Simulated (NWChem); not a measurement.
# MP3/def2-TZVPPD run of BH (SMILES [BH])

What is the vertical singlet–triplet gap of BH at MP3/def2-TZVPPD? 

Program for the calculation: NWChem 7.3.0.

2 further runs of the same task are left out: 2 set aside as unsound or not needed.

**Experimental background.**

The sharpest test is rotational. For ¹¹BH in its ground state, X¹Σ⁺ (v=0), the J=1–0 transition lies at 708309.211 MHz with hyperfine structure removed, uncertain by 9 kHz [5]. It was measured by millimetre-wave spectroscopy with fluorescence detection, in a supersonic beam made by photodissociating diborane in argon [5]. The frequency is close to 2B₀, not B₀ itself.

The same work gives ground-state ¹¹B constants: a quadrupole coupling eq₀Q of −6.43 ± 0.05 MHz and a nuclear spin-rotation constant of 0.410 ± 0.005 MHz [5]. Both test a calculation to about 1%.

Constants for the excited A¹Π (v=0) state come from fitting six components to the optical R(0) line [5] and are much coarser. The ¹¹B quadrupole couplings are eq₀Q = 30 ± 6 MHz and eq₂Q = −27 ± 6 MHz [5], good only for a rough comparison, and the sign and size of eq₂Q depend on the convention used to define it. The nuclear spin–electron orbital constants are 108 ± 11 MHz for ¹¹B and 36 ± 5 MHz for ¹H [5].

Reference works give a bond length of 1.232 Å [4] or 1.233 Å [6], and a harmonic frequency ωₑ of 2366.9 cm⁻¹ [4]. The latter compares directly with a computed harmonic frequency, not with an observed fundamental.

The compiled thermochemistry is looser. The standard enthalpy of formation of the gas is given as 443 ± 8 kJ/mol [1]; an older figure is 449.61 kJ/mol at 298 K [2, 3], with 446.4 kJ/mol at 0 K [3]. The older 298 K figure falls within the uncertainty of the first, so these values cannot separate methods that differ by a few kJ/mol.

The compiled bond enthalpy at 298 K is 79 ± 1 kcal/mol [7], and the atomization energy is 79.1 kcal/mol [8]. Both are old and appear low, since later work gives about 82 kcal/mol.

Zero-point motion, absent from a static calculation, lowers the dissociation energy by roughly 3 kcal/mol and the rotational frequency by roughly 2%.

Sources

[1] a printed reference work, on thermochemical and electrochemical data tables
[2] a printed reference work, on thermochemical data of aluminium and boron compounds
[3] a printed reference work, on gas-phase heats of formation of small molecules
[4] a printed reference work, on ab initio calculations of small molecule properties
[5] "Vibrational branching ratios and hyperfine structure of $^{11}$BH and its suitability for laser cooling" (2014, arXiv:1404.6174)
[6] a printed reference work, on bond force constants and lengths of diatomic molecules
[7] a printed reference work, on ionic radii and diatomic bond strengths tables
[8] a printed reference work, on bond energies and atomization of binary compounds

The runs below aren't set against these values.

## Step 1: The molecule

The species is BH (2 atoms), meant as a singlet with charge 0. As SMILES, `[BH]`. Geometry: the measured bond length.

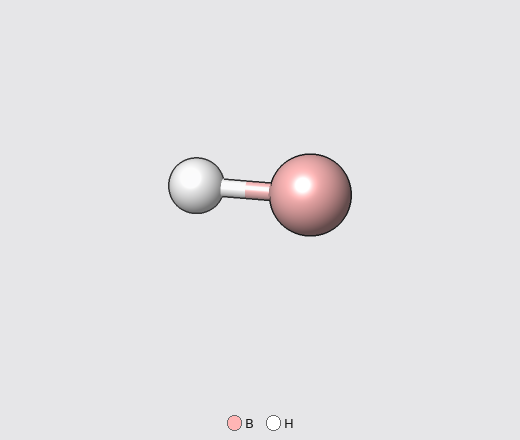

Viewed from a chosen angle; boron pink, hydrogen white.

## Step 2: A single-point energy at MP3/def2-TZVPPD

bh.xyz reads:

```xyz
2

B      0.000000     0.000000     0.000000
H      0.000000     0.000000     1.232400
```

run.py reads:

```python
from ase.io import read
from ase.calculators.nwchem import NWChem

atoms = read('bh.xyz')

calc = NWChem(
    label='bh',
    theory='tce',
    memory='2200 mb',
    basis='def2-TZVPPD',
    basispar='spherical bse',
    scf={'nopen': '0', 'rhf': None, 'thresh': '1e-08', 'maxiter': '80'},
    tce={'scf': None, 'mbpt3': None, 'freeze': 'core 1', 'maxiter': '60'},
    task='energy',
)
atoms.calc = calc

print(f"energy = {atoms.get_potential_energy():.6f} eV")
```

Run with:

```sh
$ export ASE_NWCHEM_COMMAND="nwchem PREFIX.nwi > PREFIX.nwo"
$ python run.py
```

The log of the run:

```text
energy = -686.278563 eV
```

The calculator wrote bh.nwi:

```
title "bh"

permanent_dir bh

scratch_dir bh

start bh

geometry units angstrom nocenter noautosym noautoz
  B  0.0000000000000000e+00 0.0000000000000000e+00 0.0000000000000000e+00
  H  0.0000000000000000e+00 0.0000000000000000e+00 1.2323999999999999e+00
end

memory 2200 mb

basis spherical bse noprint
   * library def2-TZVPPD
end

scf
  nopen 0
  rhf
  thresh 1e-08
  maxiter 80
end
tce
  scf
  mbpt3
  freeze core 1
  maxiter 60
end

task tce energy
```

bh.nwo (excerpt; [...] marks lines left out):

```text
[...]
  functions       =    54
[...]
  wavefunction    = RHF
[...]
         Total SCF energy =    -25.130440755749
      One-electron energy =    -37.188172319613
      Two-electron energy =      9.910793682495
 Nuclear repulsion energy =      2.146937881368
        Time for solution =      2.8s
[...]
         Wavefunction type : Restricted Hartree-Fock
          No. of electrons :     6
[...]
         Spin multiplicity : singlet
[...]
```

Run time: 10 s. Hardware: 1 thread of Intel Xeon Platinum 8259CL at 2.50GHz (Skylake/Cascade Lake), shared host; peak memory 0.34 GiB.

## Step 3: The triplet, same level

bh.xyz is that of step 2.

bh.nw reads:

```
start bh
memory 2200 mb

geometry units angstrom noautosym nocenter noautoz
  load bh.xyz
end

basis "ao basis" spherical bse
  * library def2-TZVPPD
end

scf
  triplet
  uhf
  thresh 1e-08
  maxiter 80
end

tce
  scf
  mbpt3
  freeze core 1
  maxiter 60
end

task tce
```

Run with:

```sh
$ nwchem bh.nw > bh.out
```

The log of the run (excerpt; [...] marks lines left out):

```text
[...]
  functions       =    54
[...]
  wavefunction    = UHF
[...]
         Total SCF energy =    -25.116008131162
      One electron energy =    -37.184504074754
      Two electron energy =      9.921558062224
 Nuclear repulsion energy =      2.146937881368
                       Sz =      1.0000
                 Sz(Sz+1) =      2.0000
                      S^2 =      2.0028
[...]
         Wavefunction type : Unrestricted Hartree-Fock
          No. of electrons :     6
[...]
         Spin multiplicity : triplet
[...]
```

It took 8.1 s on 1 thread of Intel Xeon Platinum 8259CL at 2.50GHz (Skylake/Cascade Lake), shared host; peak memory 0.37 GiB.

## Step 4: What came out

At MP3/def2-TZVPPD, 1 core orbital frozen:

```
                                                           quantity         value
                                              singlet: total energy  -25.22027 Eh
                       singlet: HOMO energy (Hartree–Fock orbitals)      -9.47 eV
                       singlet: LUMO energy (Hartree–Fock orbitals)       1.17 eV
                     singlet: HOMO–LUMO gap (Hartree–Fock orbitals)      10.64 eV
                singlet: correlation energy (1 core orbital frozen)     -89.8 mEh
                                              triplet: total energy  -25.17682 Eh
triplet: HOMO energy (Hartree–Fock orbitals) (highest over α and β)      -8.83 eV
 triplet: LUMO energy (Hartree–Fock orbitals) (lowest over α and β)       0.75 eV
                triplet: correlation energy (1 core orbital frozen)     -60.8 mEh
                         triplet: ⟨S²⟩ of the reference determinant         2.003
                   vertical energy of the triplet above the singlet      1.182 eV
```

What this shows: At this shape the triplet lies 1.18 eV (114 kJ/mol) above the singlet.
